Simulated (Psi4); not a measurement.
# M06-2X/cc-pVDZ (ints tolerance 1e-08, sweep point 4) run of CH3F (fluoromethane)

What is the vertical singlet–triplet gap of CH3F (fluoromethane) at M06-2X/cc-pVDZ (ints tolerance 1e-08, sweep point 4)? The job is set up through a Python script.

The calculation is run with Psi4 1.11.

4 further runs of the same task are left out: 4 set aside as unsound or not needed.

**Experimental background.**

The species is fluoromethane, a symmetric top of C₃ᵥ symmetry, and most of the values are compiled ones from reference works. The compiled geometry has a C–F bond of 1.383 Å, a C–H bond of 1.100 Å and an H–C–H angle of 110.6° [6]; a rounded C–F length of 139 pm is also tabulated [10]. Hard X-ray diffraction on the fluid near and above its critical point gave a C–F distance of 1.416 ± 0.008 Å, independent of density [9]. This distance, called an equilibrium one in the source, comes from a Debye-equation fit with a separate displacement parameter [9]. It exceeds the compiled 1.383 Å by 0.033 Å, about four times its stated uncertainty, and is unusually long for this molecule, so it is a poor reference for the free-molecule geometry. The rotational constant B, perpendicular to the symmetry axis, is 25536.12 MHz [8]. An older microwave value of 0.851204 cm⁻¹ [7] is about 0.07% lower on conversion; the former is preferred because it matches the well-established ground-state constant.

The C–F stretch ν₃ of the isolated monomer lies at 1048.6 cm⁻¹ in the infrared [13]. An older compiled value puts the CH₃ deformation ν₂ at 1468 cm⁻¹ [14], but this figure is closer to the degenerate deformation ν₅, which lies slightly above ν₂, so the assignment is doubtful. The electric dipole moment is given as 6.19 × 10⁻³⁰ C m [1], 1.85 D [2] and 1.858 D [3], which agree to within 0.01 D. The mean static polarisability, from the dielectric constant, is 3.30 × 10⁻⁴⁰ C² m² J⁻¹ [1].

Photoelectron spectroscopy gives an adiabatic ionisation energy of 12.54 eV and a vertical one of 13.05 eV for the 2e orbital [4]; another compilation has 12.47 eV for the first ionisation energy [5]. The vertical value is the one to set beside a calculation at the fixed geometry of the neutral molecule. Core-level binding energies from X-ray photoelectron spectroscopy are 293.6 ± 0.2 eV for C 1s and 692.4 ± 0.2 eV for F 1s [11]. The proton affinity is 598.9 kJ/mol [12], and the C–F bond strength, for dissociation into CH₃ and F, is 460 kJ/mol [10]. Relative to a static calculation, anharmonicity lowers the C–F stretch by roughly 20–30 cm⁻¹, zero-point energy lowers the bond strength by roughly 25 kJ/mol, and the dielectric polarisability includes a positive vibrational part beyond the electronic one.

The compiled ¹H NMR shifts of the methyl protons are 4.26 ppm [18], 4.3 ppm [17] and 4.5 ppm [16], and the geminal ²J(H–H) coupling is −9.6 Hz [15]; these are suited only to coarse comparison.

Sources

[1] a printed reference work, on molecular polarisabilities and hyperpolarisabilities of small molecules
[2] a printed reference work, on gas-phase electric dipole moments of small molecules
[3] a printed reference work, on permittivity and dipole moments of gases
[4] a printed reference work, on ionization energies of small gas-phase molecules
[5] a printed reference work, on gas-phase proton affinities and ionisation energies
[6] a printed reference work, on calculated and experimental geometries of small molecules
[7] a printed reference work, on microwave rotational spectroscopy of symmetric top molecules
[8] a printed reference work, on rotational energy levels of symmetric rotor molecules
[9] "The structure of fluid trifluoromethane and methylfluoride" (2000, arXiv:cond-mat/0006157)
[10] a printed reference work, on naming, properties and preparation of alkyl halides
[11] a printed reference work, on core-level binding energies of small gas molecules
[12] a printed reference work, on gas-phase proton affinities of small molecules
[13] a printed reference work, on infrared predissociation spectroscopy of size-selected molecular clusters
[14] a printed reference work, on photoelectron spectra of fluoromethanes and halogenated ethane
[15] a printed reference work, on geminal proton coupling constants in NMR spectroscopy
[16] a printed reference work, on proton NMR chemical shifts of organic groups
[17] a printed reference work, on proton NMR shifts, units and azeotrope tables
[18] a printed reference work, on proton NMR chemical shifts and substituent effects

The runs below aren't set against these values.

## (1) The system as given

The species is CH3F (5 atoms), meant as a singlet with charge 0. As SMILES, `CF`. Geometry: relaxed at PBE0-D4/def2-TZVP.

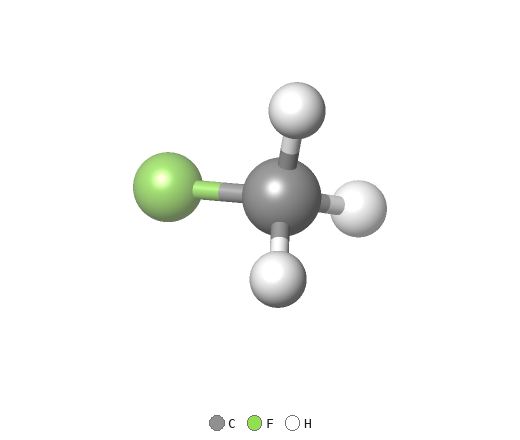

The structure, seen from a chosen angle (carbon grey, fluorine green, hydrogen white).

## (2) A single-point energy at M06-2X/cc-pVDZ (ints tolerance 1e-08, sweep point 4)

calc.py reads:

```python
import psi4

psi4.set_memory('1600 MB')
psi4.set_num_threads(1)
psi4.set_output_file('run.log', False)

geom = psi4.geometry("""
0 1
C     -0.050700     0.032900     0.007800
F      1.094100    -0.710500    -0.168600
H     -0.918700    -0.626900    -0.058000
H     -0.104800     0.796000    -0.772000
H     -0.019800     0.508500     0.990700
symmetry c1
""")

options = {'basis': 'cc-pVDZ', 'puream': True, 'scf_type': 'direct', 'dft_radial_points': 99, 'dft_spherical_points': 590, 'ints_tolerance': 1e-08, 'maxiter': 60}
psi4.set_options(options)

e, wfn = psi4.energy("m06-2x", return_wfn=True)
print(f'total energy {e:.8f} hartree = {e * 27.211386:.5f} eV')
```

Run with:

```bash
$ python calc.py
```

run.log:

```text
INFO     [psi4.driver.driver:534] Return energy(): -139.68314672709823

    h
    h
    h

    -----------------------------------------------------------------------

    Memory:     1.5 GiB
    Threads:    1
                ecpint, einsums, f̶o̶r̶t̶e̶, gauxc, gcp, g̶d̶m̶a̶, geometric, g̶p̶u̶_̶d̶f̶c̶c̶,
                i̶n̶t̶e̶g̶r̶a̶t̶o̶r̶x̶x̶, i̶p̶i̶, libefp, m̶d̶i̶, m̶p̶2̶d̶, m̶r̶c̶c̶, ooo,
                o̶p̶e̶n̶f̶e̶r̶m̶i̶o̶n̶p̶s̶i̶4̶, pcmsolver, p̶s̶i̶4̶f̶o̶c̶k̶c̶i̶, p̶s̶i̶x̶a̶s̶,
                p̶y̶e̶i̶n̶s̶u̶m̶s̶, r̶e̶s̶p̶, s̶i̶m̶i̶n̶t̶, s̶n̶s̶m̶p̶2̶,
                v̶2̶r̶d̶m̶_̶c̶a̶s̶s̶c̶f̶

   => Loading Basis Set <=

    Name: CC-PVDZ
    Role: ORBITAL
    Keyword: BASIS

         ---------------------------------------------------------
                                   SCF
                              RKS Reference
                        1 Threads,   1525 MiB Core
         ---------------------------------------------------------

  ==> Geometry <==

    Molecular point group: c1
    Full point group: C1

    Geometry (in Angstrom), charge = 0, multiplicity = 1:

       Center              X                  Y                   Z               Mass
    ------------   -----------------  -----------------  -----------------  -----------------
         C           -0.612876164948     0.397978703491     0.094437582678    12.000000000000
         F            0.531923835052    -0.345421296509    -0.081962417322    18.998403162730
         H           -1.480876164948    -0.261821296509     0.028637582678     1.007825032230
         H           -0.666976164948     1.161078703491    -0.685362417322     1.007825032230
         H           -0.581976164948     0.873578703491     1.077337582678     1.007825032230

  Running in c1 symmetry.

  Rotational constants: A =      5.23213  B =      0.86385  C =      0.86384 [cm^-1]
  Rotational constants: A = 156855.16735  B =  25897.45528  C =  25897.36324 [MHz]
  Nuclear repulsion =   37.451250055602642

  Charge       = 0
  Multiplicity = 1
  Electrons    = 18
  Nalpha       = 9
  Nbeta        = 9

  ==> Algorithm <==

  SCF Algorithm Type is DIRECT.
  DIIS enabled.
  MOM disabled.
  Fractional occupation disabled.
  Guess Type is SAD.
  Energy threshold   = 1.00e-06
  Density threshold  = 1.00e-06
  Integral threshold = 1.00e-08

  ==> Primary Basis <==

  Basis Set: CC-PVDZ
    Blend: CC-PVDZ
    Number of shells: 21
    Number of basis functions: 43
    Number of Cartesian functions: 45
    Spherical Harmonics?: true
    Max angular momentum: 2

  ==> DFT Potential <==

   => LibXC <=

    Version 7.1.2

   => Composite Functional: M06-2X <=

    Deriv               =              1
    GGA                 =           TRUE
    Meta                =           TRUE

    Exchange Hybrid     =           TRUE
    MP2 Hybrid          =          FALSE

   => Exchange Functionals <=

    1.0000   XC_HYB_MGGA_X_M06_2X

   => Exact (HF) Exchange <=

    0.5400               HF

   => Correlation Functionals <=

    1.0000   XC_MGGA_C_M06_2X

   => LibXC Density Thresholds  <==

    XC_MGGA_C_M06_2X:  1.00E-12
    XC_HYB_MGGA_X_M06_2X:  1.00E-15

   => Molecular Quadrature <=

    Radial Scheme          =       TREUTLER
    Pruning Scheme         =           NONE
    Nuclear Scheme         =       TREUTLER

    Blocking Scheme        =         OCTREE
    BS radius alpha        =              1
    Pruning alpha          =              1
    Radial Points          =             99
    Spherical Points       =            590
    Total Points           =         280444
    Total Blocks           =           2087
    Max Points             =            256
    Max Functions          =             43
    Weights Tolerance      =       1.00E-15

   => Loading Basis Set <=

    Name: (CC-PVDZ AUX)
    Role: JKFIT
    Keyword: DF_BASIS_SCF

  Starting with a DF guess...

  ==> Integral Setup <==

  DFHelper Memory: AOs need 0.004 GiB; user supplied 0.279 GiB.
  SCF_SUBTYPE=INCORE selected. In-core MEM_DF algorithm will be used.
  Using in-core AOs.

  ==> MemDFJK: Density-Fitted J/K Matrices <==

    J tasked:                   Yes
    K tasked:                   Yes
    wK tasked:                   No
    Memory [MiB]:               285
    Algorithm:                 Core
    Schwarz Cutoff:           1E-08
    Mask sparsity (%):       0.0000
    Fitting Condition:        1E-10

   => Auxiliary Basis Set <=

  Basis Set: (CC-PVDZ AUX)
    Blend: CC-PVDZ-JKFIT
    Number of shells: 75
    Number of basis functions: 209
    Number of Cartesian functions: 237
    Spherical Harmonics?: true
    Max angular momentum: 3

  Cached 100.0% of DFT collocation blocks in 0.838 [GiB].

  Minimum eigenvalue in the overlap matrix is 2.0814932267E-02.
  Reciprocal condition number of the overlap matrix is 4.6205332874E-03.
    Using symmetric orthogonalization.

  ==> Pre-Iterations <==

  SCF Guess: Superposition of Atomic Densities via on-the-fly atomic UHF (no occupation information).

   -------------------------
    Irrep   Nso     Nmo
   -------------------------
     A         43      43
   -------------------------
    Total      43      43
   -------------------------

  ==> Iterations <==

                           Total Energy        Delta E     RMS |[F,P]|

   @DF-RKS iter SAD:  -139.24329040231547   -1.39243e+02   0.00000e+00
   @DF-RKS iter   1:  -139.63857762858564   -3.95287e-01   6.95951e-03 ADIIS/DIIS
   @DF-RKS iter   2:  -139.66446408442599   -2.58865e-02   4.82360e-03 ADIIS/DIIS
   @DF-RKS iter   3:  -139.68301920260501   -1.85551e-02   4.23012e-04 ADIIS/DIIS
   @DF-RKS iter   4:  -139.68312183323738   -1.02631e-04   1.42276e-04 ADIIS/DIIS
   @DF-RKS iter   5:  -139.68313214695391   -1.03137e-05   7.85724e-05 DIIS
   @DF-RKS iter   6:  -139.68313625984729   -4.11289e-06   2.16272e-06 DIIS
   @DF-RKS iter   7:  -139.68313626702286   -7.17557e-09   3.26829e-07 DIIS

  DF guess converged.

  ==> DirectJK: Integral-Direct J/K Matrices <==

    J tasked:                  Yes
    K tasked:                  Yes
    wK tasked:                  No
    Integrals threads:           1
    Screening Type:           CSAM
    Screening Cutoff:        1E-08
    Incremental Fock:           No

   @RKS iter   8:  -139.68314667260876   -1.39683e+02   7.55435e-06 DIIS
   @RKS iter   9:  -139.68314672602233   -5.34136e-08   1.15606e-06 DIIS
   @RKS iter  10:  -139.68314672709823   -1.07590e-09   4.56247e-07 DIIS
  Energy and wave function converged.

  ==> Post-Iterations <==

   Electrons on quadrature grid:
      Ntotal   =   17.9999999863 ; deviation = -1.371e-08

    Orbital Energies [Eh]
    ---------------------

    Doubly Occupied:

       1A    -25.223505     2A    -10.614128     3A     -1.322165
       4A     -0.790397     5A     -0.558919     6A     -0.558904
       7A     -0.554849     8A     -0.412163     9A     -0.412148

    Virtual:

      10A      0.114641    11A      0.175663    12A      0.175674
      13A      0.177375    14A      0.487174    15A      0.487187
      16A      0.547281    17A      0.677547    18A      0.677581
      19A      0.690224    20A      0.966640    21A      0.987917
      22A      0.987929    23A      1.218245    24A      1.378577
      25A      1.378580    26A      1.446524    27A      1.661528
      28A      1.661551    29A      1.709520    30A      1.709583
      31A      1.718412    32A      1.911842    33A      2.114605
      34A      2.114626    35A      2.295899    36A      2.438769
      37A      2.438875    38A      2.496775    39A      3.711528
      40A      3.711592    41A      3.930607    42A      3.930632
      43A      4.122864

    Final Occupation by Irrep:
              A
    DOCC [     9 ]
    NA   [     9 ]
    NB   [     9 ]

  @RKS Final Energy:  -139.68314672709823

   => Energetics <=

    Nuclear Repulsion Energy =             37.4512500556026424
    One-Electron Energy =                -266.6456024946180037
    Two-Electron Energy =                  97.6635476611087654
    DFT Exchange-Correlation Energy =      -8.1523419491916602
    Empirical Dispersion Energy =           0.0000000000000000
    VV10 Nonlocal Energy =                  0.0000000000000000
    Total Energy =                       -139.6831467270982330

Computation Completed

Properties will be evaluated at   0.000000,   0.000000,   0.000000 [a0]

Properties computed using the SCF density matrix

 Multipole Moments:

 ------------------------------------------------------------------------------------
     Multipole            Electronic (a.u.)      Nuclear  (a.u.)        Total (a.u.)
 ------------------------------------------------------------------------------------

 L = 1.  Multiply by 2.5417464519 to convert [e a0] to [Debye]
 Dipole X            :          2.4750116           -3.0609235           -0.5859119
 Dipole Y            :         -1.6073760            1.9878344            0.3804584
 Dipole Z            :         -0.3813492            0.4716312            0.0902820
 Magnitude           :                                                    0.7044091

 ------------------------------------------------------------------------------------

	total time  =         11 seconds =       0.18 minutes
```

On the terminal:

```text
total energy -139.68314673 hartree = -3800.97202 eV
```

Run time: 13 s. Hardware: 1 thread of Intel Xeon Platinum 8259CL at 2.50GHz (Skylake/Cascade Lake), shared host; peak memory 1.1 GiB.

(Continued in part 2 of 2.)
